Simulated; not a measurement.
# BN: the structure under pressure

Aim: for BN, follow the structure under pressure.

The COD entry's cell or inner coordinates are ideal or old and differ from later refinements, so a difference from it is no clean test against experiment.

Computed with an electronic-structure code (DFT LDA, scalar-relativistic, plane waves, PAW, unless a step's input says otherwise).

**What was measured.**

From a printed reference work, textbook, for a bulk crystal of BN: lattice constant a 2.504 Å; lattice constant c 6.6612 Å.

The runs below are set against these values where they give the same quantity.

## Step 1: The structure to begin with

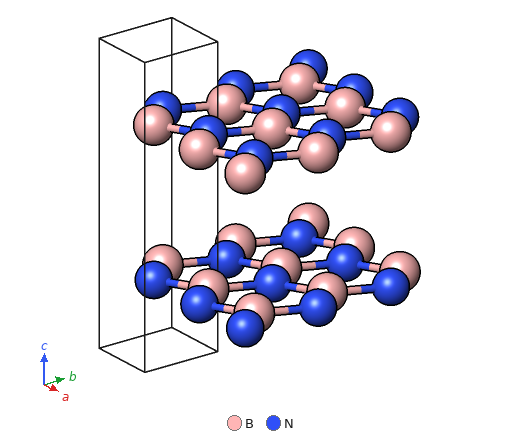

Start, viewed slightly off an axis; boron pink, nitrogen blue. 3×3×1 cells are drawn.

As a file:

```cif
data_structure
_symmetry_space_group_name_H-M 'P6_3/mmc'
_symmetry_Int_Tables_number 194
_cell_length_a 2.4982
_cell_length_b 2.4982
_cell_length_c 6.6357
_cell_angle_alpha 90.000
_cell_angle_beta 90.000
_cell_angle_gamma 120.000
_cell_volume 35.87
loop_
_atom_site_label
_atom_site_type_symbol
_atom_site_symmetry_multiplicity
_atom_site_Wyckoff_symbol
_atom_site_fract_x
_atom_site_fract_y
_atom_site_fract_z
_atom_site_occupancy
B1 B 2 c 0.33333 0.66667 0.25000 1
N1 N 2 d 0.33333 0.66667 0.75000 1
```

The structure rests on an entry of the Crystallography Open Database; cell or positions may have been set otherwise for this series.

## Step 2: Relaxing cell and atoms: BN, no spin

input.yaml

```yaml
crystal:
  lattice:
    - [2.49824, 0.0, 0.0]
    - [-1.24912, 2.1635393048, 0.0]
    - [0.0, 0.0, 6.6357]
  atoms:
    - { symbol: B, position: [0.3333333333, 0.6666666667, 0.25] }
    - { symbol: B, position: [0.6666666667, 0.3333333333, 0.75] }
    - { symbol: "N", position: [0.3333333333, 0.6666666667, 0.75] }
    - { symbol: "N", position: [0.6666666667, 0.3333333333, 0.25] }
scf:
  occupations: { method: fixed }
output:
  forces: true
  stress: true
hamiltonian:
  xc: lda
kpoints:
  mp_grid: { grid: [12, 12, 4] }
relax:
  f_tol: 0.002
  cell: { stress_tol: 0.02, p_target: 0.0 }
```

Launch:

```console
$ dft run input.yaml --threads 1 --pin off --max-ram 8192MiB --backend cpu --events-out ev --progress --plain --runs-dir out
```

Log:

```text
Engine: dft, x86_64-unknown-linux-gnu
Pseudopotentials: kind: paw
Pseudopotential: B, paw, valence charge 3, recommended cutoff 420 eV (normal), B.paw
Pseudopotential: N, paw, valence charge 5, recommended cutoff 420 eV (normal), N.paw
Functional definition: SPW92
  exchange = slater_x
  correlation = pw_c
Crystal: 4 atoms, lattice volume = 35.866 Å³
Basis set: ecut = 420 eV, 689 PW (Γ)
Bands: 12, of which v1, the nominal top of the filled ones, is band 8 counted from 1 (7 counted from 0)
Symmetry: 24 space group operations
Space group: P63/mmc (ITA 194), of the structure as read, at distance tolerance 3.3e-5 Å
k-points: 57 of 576
Non-local potential: B, projectors of the file, l = 0: 2, l = 1: 2, l = 2: 1
Non-local potential: N, projectors of the file, l = 0: 2, l = 1: 2, l = 2: 1
PAW form: soft (Blöchl's): semilocal exchange-correlation on the pseudo side does not see the compensation charge
PAW frozen core: B, regenerated for the run's functional, and the local potential with it (the file was generated under x = pbe(κ = 0.804, μ = 0.2195149727645171), c = pbe(β = 0.06672455060314922))
PAW frozen core: N, regenerated for the run's functional, and the local potential with it (the file was generated under x = pbe(κ = 0.804, μ = 0.2195149727645171), c = pbe(β = 0.06672455060314922))
PAW one-centre angular grid: B, 110 points (default); XC on 64 Gauss nodes
PAW one-centre angular grid: N, 110 points (default); XC on 64 Gauss nodes
Initial density: superposition of atomic densities (neutral atoms: chi_scale 0, normalization atom), corrected by the library's trained network
Initial wavefunctions: pseudopotential atomic-orbital guess
Functional: x = slater, c = lda
SCF iter   1: F=—  HF=-1052.695480 eV  |F-HF|=—  |Δ(HF+E_count)|=         —  Δρ=8.65e-3  dr2=2.43e-2  ethr=1.77e-3  ⟨swp⟩=4.9  Hψ=3498  notcnv=0  defer=97
preconditioner: auto → none  [insulator: Δε(μ)=3.989 eV  Ē_g=15.611 eV  n_scr=4 (ndim 8)  ℏωp=24.8 eV  f_vac=0.022  ε∞_Penn≈3.5]
SCF iter   2: F=—  HF=-1052.689458 eV  |F-HF|=—  |Δ(HF+E_count)|=   6.02e-3  Δρ=4.14e-3  dr2=2.78e-3  ethr=1.52e-4  ⟨swp⟩=2.8  Hψ=1640  notcnv=0  defer=114
SCF iter   3: F=—  HF=-1052.688626 eV  |F-HF|=—  |Δ(HF+E_count)|=   8.32e-4  Δρ=1.57e-3  dr2=3.65e-4  ethr=1.74e-5  ⟨swp⟩=2.1  Hψ=1157  notcnv=0  defer=114
SCF iter   4: F=—  HF=-1052.688536 eV  |F-HF|=—  |Δ(HF+E_count)|=   8.94e-5  Δρ=2.32e-4  dr2=9.55e-6  ethr=2.28e-6  ⟨swp⟩=1.0  Hψ=684  notcnv=0  defer=64
SCF iter   5: F=—  HF=-1052.688534 eV  |F-HF|=—  |Δ(HF+E_count)|=   2.42e-6  Δρ=2.29e-5  dr2=6.29e-8  ethr=5.97e-8  ⟨swp⟩=2.5  Hψ=1160  notcnv=0  defer=5
SCF iter   6: F=-1052.688534 eV  HF=-1052.688534 eV  |F-HF|=5.11e-9  |Δ(HF+E_count)|=   2.13e-8  Δρ=8.18e-6  dr2=8.52e-9  ethr=3.93e-10  ⟨swp⟩=2.6  Hψ=2657  notcnv=0
SCF 1 converged in 6 iterations: F = -1052.688534 eV  dr2 = 8.52e-9
relax step   1: F+E_penalty+E_count = -1052.68853381 eV  Δ(F+E_penalty+E_count) = +0.000e0 eV  max|allowed force component| = 9.622e-16 eV/Å  Δτ_max = 0.0000 Å  P = -2.940 GPa  Ω = 35.866 Å³  (6 SCF iters, dr2 threshold 1.00e-7 eV, accepted)
Crystal: 4 atoms, lattice volume = 35.288 Å³
Basis set: ecut = 420 eV, 687 PW (Γ)
Initial density: handed on by an earlier stage of this run
Initial wavefunctions: those handed on with the density
iter 1 solved again at ethr=2.32e-5 eV; its pass at ethr=3.10e-3 eV (dr2=3.72e-3 eV) is discarded
SCF iter   1: F=—  HF=-1052.696802 eV  |F-HF|=—  |Δ(HF+E_count)|=         —  Δρ=2.91e-3  dr2=3.93e-3  ethr=2.32e-5  ⟨swp⟩=1.1  Hψ=3982  notcnv=0  defer=49
automatic band count: iteration 1 solves 11 bands in place of 12: the levels show a gap, and the empty bands left out lie too high to hold charge; the band table lists the bands solved (type scf.n_extra_bands for more)
preconditioner: auto → none  [insulator: Δε(μ)=4.117 eV  Ē_g=14.892 eV  n_scr=4 (ndim 8)  ℏωp=25.0 eV  f_vac=0.006  ε∞_Penn≈3.8]
SCF iter   2: F=—  HF=-1052.695437 eV  |F-HF|=—  |Δ(HF+E_count)|=   1.36e-3  Δρ=1.34e-3  dr2=4.32e-4  ethr=2.32e-5  ⟨swp⟩=2.0  Hψ=1142  notcnv=0  defer=56
SCF iter   3: F=—  HF=-1052.695307 eV  |F-HF|=—  |Δ(HF+E_count)|=   1.30e-4  Δρ=3.54e-4  dr2=4.86e-5  ethr=2.70e-6  ⟨swp⟩=2.0  Hψ=1188  notcnv=0  defer=53
SCF iter   4: F=—  HF=-1052.695297 eV  |F-HF|=—  |Δ(HF+E_count)|=   9.63e-6  Δρ=9.73e-5  dr2=1.26e-6  ethr=3.04e-7  ⟨swp⟩=2.4  Hψ=1038  notcnv=0  defer=1
SCF iter   5: F=-1052.695298 eV  HF=-1052.695298 eV  |F-HF|=3.99e-9  |Δ(HF+E_count)|=   2.78e-7  Δρ=5.00e-6  dr2=6.15e-9  ethr=2.50e-9  ⟨swp⟩=4.0  Hψ=2163  notcnv=0
SCF 2 converged in 5 iterations: F = -1052.695298 eV  dr2 = 6.15e-9
relax step   2: F+E_penalty+E_count = -1052.69529767 eV  Δ(F+E_penalty+E_count) = -6.764e-3 eV  max|allowed force component| = 2.961e-16 eV/Å  Δτ_max = 0.0000 Å  P = -0.994 GPa  Ω = 35.288 Å³  energy of the carried Pulay correction = +2.936e-3 eV  (5 SCF iters, dr2 threshold 4.00e-7 eV, accepted)
Crystal: 4 atoms, lattice volume = 35.090 Å³
Basis set: ecut = 420 eV, 663 PW (Γ)
iter 1 solved again at ethr=4.13e-6 eV; its pass at ethr=3.10e-3 eV (dr2=6.60e-4 eV) is discarded
SCF iter   1: F=—  HF=-1052.696965 eV  |F-HF|=—  |Δ(HF+E_count)|=         —  Δρ=1.19e-3  dr2=6.19e-4  ethr=4.13e-6  ⟨swp⟩=1.6  Hψ=3607  notcnv=0  defer=39
automatic band count: iteration 1 solves 11 bands in place of 12: the levels show a gap, and the empty bands left out lie too high to hold charge; the band table lists the bands solved (type scf.n_extra_bands for more)
preconditioner: auto → none  [insulator: Δε(μ)=4.098 eV  Ē_g=14.907 eV  n_scr=4 (ndim 8)  ℏωp=25.1 eV  f_vac=0.009  ε∞_Penn≈3.8]
SCF iter   2: F=—  HF=-1052.696743 eV  |F-HF|=—  |Δ(HF+E_count)|=   2.22e-4  Δρ=5.13e-4  dr2=6.28e-5  ethr=3.87e-6  ⟨swp⟩=2.0  Hψ=1145  notcnv=0  defer=54
SCF iter   3: F=—  HF=-1052.696723 eV  |F-HF|=—  |Δ(HF+E_count)|=   2.01e-5  Δρ=1.34e-4  dr2=6.58e-6  ethr=3.92e-7  ⟨swp⟩=2.0  Hψ=1026  notcnv=0  defer=2
SCF iter   4: F=-1052.696721 eV  HF=-1052.696721 eV  |F-HF|=1.66e-8  |Δ(HF+E_count)|=   1.84e-6  Δρ=3.30e-5  dr2=1.42e-7  ethr=2.50e-9  ⟨swp⟩=3.0  Hψ=2714  notcnv=0
SCF 3 converged in 4 iterations: F = -1052.696721 eV  dr2 = 1.42e-7
relax step   3: F+E_penalty+E_count = -1052.69672094 eV  Δ(F+E_penalty+E_count) = -1.423e-3 eV  max|allowed force component| = 7.425e-16 eV/Å  Δτ_max = 0.0000 Å  P = -0.004 GPa  Ω = 35.090 Å³  energy of the carried Pulay correction = +3.931e-3 eV  (4 SCF iters, dr2 threshold 4.00e-7 eV, accepted)
[... 10 lines left out ...]
relax step   4: F+E_penalty+E_count = -1052.69325641 eV  Δ(F+E_penalty+E_count) = +3.465e-3 eV  max|allowed force component| = 9.420e-16 eV/Å  Δτ_max = 0.0000 Å  P = -0.159 GPa  Ω = 35.090 Å³  stress off target by 2.13e-1 GPa  SCF on the basis re-selected at this cell (its energy is not comparable with the rows above)  (6 SCF iters)
[... 11 lines left out ...]
relax step   5: F+E_penalty+E_count = -1052.69434469 eV  Δ(F+E_penalty+E_count) = -1.088e-3 eV  max|allowed force component| = 2.995e-16 eV/Å  Δτ_max = 0.0000 Å  P = +0.004 GPa  Ω = 34.907 Å³  energy of the carried Pulay correction = +9.547e-4 eV  (5 SCF iters, dr2 threshold 1.13e-7 eV, accepted)
[... 9 lines left out ...]
relax step   6: F+E_penalty+E_count = -1052.69445715 eV  Δ(F+E_penalty+E_count) = -1.125e-4 eV  max|allowed force component| = 1.481e-15 eV/Å  Δτ_max = 0.0000 Å  P = -0.001 GPa  Ω = 34.886 Å³  energy of the carried Pulay correction = +1.065e-3 eV  (4 SCF iters, dr2 threshold 1.82e-9 eV, accepted)
[... 8 lines left out ...]
relax step   7: F+E_penalty+E_count = -1052.69350622 eV  Δ(F+E_penalty+E_count) = +9.509e-4 eV  max|allowed force component| = 1.335e-15 eV/Å  Δτ_max = 0.0000 Å  P = -0.022 GPa  Ω = 34.886 Å³  stress off target by 5.62e-2 GPa  SCF on the basis re-selected at this cell (its energy is not comparable with the rows above)  (5 SCF iters)
[... 11 lines left out ...]
relax step   8: F+E_penalty+E_count = -1052.69379031 eV  Δ(F+E_penalty+E_count) = -2.841e-4 eV  max|allowed force component| = 2.966e-16 eV/Å  Δτ_max = 0.0000 Å  P = -0.003 GPa  Ω = 34.835 Å³  energy of the carried Pulay correction = +2.748e-4 eV  (5 SCF iters, dr2 threshold 7.91e-9 eV, accepted)
iter 1 solved again at ethr=1.26e-7 eV; its pass at ethr=3.10e-3 eV (dr2=2.01e-5 eV) is discarded
SCF iter   1: F=—  HF=-1052.693440 eV  |F-HF|=—  |Δ(HF+E_count)|=         —  Δρ=1.79e-5  dr2=1.68e-8  ethr=1.26e-7  ⟨swp⟩=3.1  Hψ=5119  notcnv=0  defer=114
preconditioner: auto → none  [insulator: Δε(μ)=4.068 eV  Ē_g=15.806 eV  n_scr=4 (ndim 8)  ℏωp=25.2 eV  f_vac=0.008  ε∞_Penn≈3.5]
SCF iter   2: F=—  HF=-1052.693438 eV  |F-HF|=—  |Δ(HF+E_count)|=   1.88e-6  Δρ=8.59e-6  dr2=4.37e-9  ethr=1.05e-10  ⟨swp⟩=2.1  Hψ=1129  notcnv=0  defer=56
SCF iter   3: F=—  HF=-1052.693438 eV  |F-HF|=—  |Δ(HF+E_count)|=   3.02e-9  Δρ=3.74e-6  dr2=6.36e-10  ethr=2.73e-11  ⟨swp⟩=2.5  Hψ=1085  notcnv=0  defer=56
SCF iter   4: F=-1052.693438 eV  HF=-1052.693438 eV  |F-HF|=2.05e-12  |Δ(HF+E_count)|=  7.89e-10  Δρ=2.25e-7  dr2=4.84e-12  ethr=1.00e-12  ⟨swp⟩=4.1  Hψ=3299  notcnv=0
SCF 9 converged in 4 iterations: F = -1052.693438 eV  dr2 = 4.84e-12
relax step   9: F+E_penalty+E_count = -1052.69343837 eV  Δ(F+E_penalty+E_count) = +3.519e-4 eV  max|allowed force component| = 3.712e-16 eV/Å  Δτ_max = 0.0000 Å  P = -0.007 GPa  Ω = 34.835 Å³  stress off target by 1.69e-2 GPa  SCF on the basis re-selected at this cell (its energy is not comparable with the rows above)  (4 SCF iters)
basis re-selected at this cell: Δ(F+E_penalty+E_count) = +3.519e-4 eV, ΔP = -0.005 GPa vs the last step (what re-selecting the basis moved, of the pressure what is left beyond the Pulay correction that the steps carried, after the strain that the cell walked since its last selection, with what the two solves' SCF thresholds leave and, on support functions, any second-order correction that the steps lacked; it is no measure of the basis error at this ecutwfc). This SCF's stress stands 1.69e-2 GPa from its target on what of the cell is left free (relax.cell.stress_tol is 2.00e-2 GPa) and its largest allowed force component is 3.71e-16 eV/Å (relax.f_tol is 2.00e-3 eV/Å): within both
SCF converged after 4 iterations
Free energy (F): -1052.693438 eV
Harris-Foulkes:  -1052.693438 eV  (|F-HF|=2.05e-12)
Internal energy: -1052.693438 eV  (E = F + TS)
E sigma→0 (E₀):  -1052.693438 eV
Fermi energy:    4.825636 eV
--- Per-component energies (eV) ---
  E_band       = -36.749367
  E_kinetic    = 367.580096
  E_local      = -676.163512  (includes V_loc(G=0)·N_el)
  E_nonlocal   = 120.114567
  E_hartree    = 214.171538
  E_xc         = -182.540476
  E_vxc        = -227.643993  (∫ρ·V_xc dr)
  E_paw        = -383.714249  (= ΣΔE_a)
  E_vpaw       = -48.979817  (= ΣTr[D̂ρ^β])
  E_aug_tail   = 0.000185  (compensation charges beyond the density's cutoff)
  E_ewald      = -512.393345
  E_core_change = 0.251757  (= ΣΔE_core)
  E_smearing   = -0.000000  (= −TS)
  E_closure    = -0.000000  (closes the sum)
  Σ components = -1052.693438   (vs F -1052.693438, Δ=0.00e0)
--- Forces (eV/Å), atoms counted from 1 ---
  atom   1  B     -0.00000000    -0.00000000    -0.00000000
  atom   2  B      0.00000000     0.00000000     0.00000000
  atom   3  N     -0.00000000    -0.00000000    -0.00000000
  atom   4  N      0.00000000     0.00000000     0.00000000
  max |Σ_I F_I| component: 9.25e-18 eV/Å
--- Stress (GPa, compression-positive) ---
       -0.002426      -0.000000       0.000000
       -0.000000      -0.002426       0.000000
        0.000000       0.000000      -0.016870
  P = ⅓ Tr σ = -0.0072 GPa (-0.072 kbar)
--- Relaxed structure (6 steps of the walk, 6 accepted, 3 SCFs on fresh bases) ---
  F+E_penalty+E_count = -1052.69343837 eV   max|allowed force component| = 3.712e-16 eV/Å   (the final SCF, on the basis selected at the relaxed cell)
  cell:  # Å, volume = 34.8349 Å³
    - [2.488948808706405, 5.7412711864206e-33, 5.5927147021448765e-34]
    - [-1.2444744043532026, 2.155492897058762, -1.0092568204073174e-18]
    - [1.4855088761927465e-33, -3.0954489564369774e-18, 6.493090843974597]
  atoms:
    - { symbol: B, position: [0.33333333333333337, 0.6666666666666667, 0.25] }
    - { symbol: B, position: [0.6666666666666667, 0.33333333333333337, 0.7500000000000001] }
    - { symbol: N, position: [0.33333333333333337, 0.6666666666666667, 0.7500000000000001] }
    - { symbol: N, position: [0.6666666666666667, 0.33333333333333337, 0.25] }
```

Wall time 19 s (1 thread of Intel Xeon at 2.30GHz, shared host); peak memory 0.35 GiB.

Step by step:

```
step  E - E(step 1) (eV/cell)  largest force component (eV/Å)  pressure (GPa)  volume (Å³)
   1                   0.0000                          0.0000           -2.94        35.87
   2                  -0.0068                          0.0000           -0.99        35.29
   3                  -0.0082                          0.0000            0.00        35.09
   4                  -0.0047                          0.0000           -0.16        35.09
   5                  -0.0058                          0.0000            0.00        34.91
   6                  -0.0059                          0.0000            0.00        34.89
   7                  -0.0050                          0.0000           -0.02        34.89
   8                  -0.0053                          0.0000            0.00        34.83
   9                  -0.0049                          0.0000           -0.01        34.83
```

Step 1 is the start. Steps 4, 7, 9 each repeat the geometry before them on a plane-wave basis chosen anew, so the energy can jump there without any move.

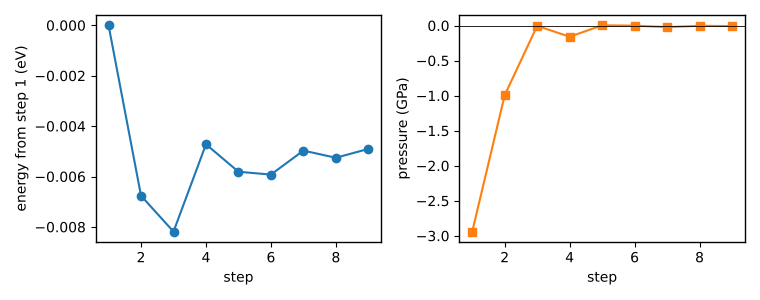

Energy and pressure along the relaxation.

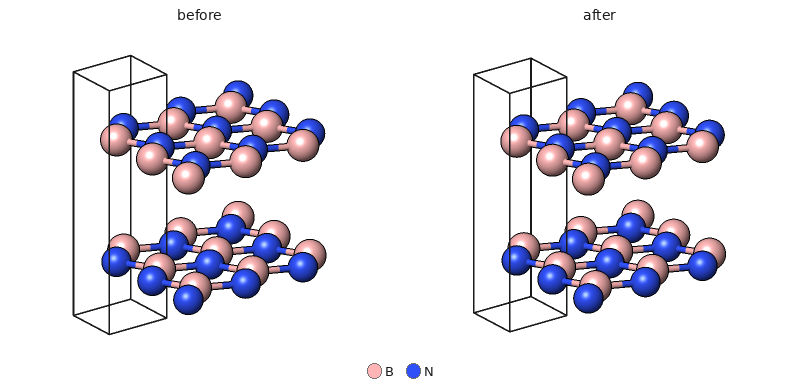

The structure before (left) and after (right) the relaxation, drawn at the same scale.

«Before» is this run's own start.

|  | before | after | change |
| --- | --- | --- | --- |
| a (Å) | 2.498 | 2.489 | -0.4 % |
| b (Å) | 2.498 | 2.489 | -0.4 % |
| c (Å) | 6.636 | 6.493 | -2.1 % |
| volume (Å³/atom) | 8.97 | 8.71 | -2.9 % |
| shortest distance (Å) | 1.442 | 1.437 | -0.4 % |
| space group (0.01 Å) | P6_3/mmc | P6_3/mmc | same |

Forces and stress were held to the start's 24 operations: a distortion of lower symmetry was not tested.

[end of part 1 of 4]
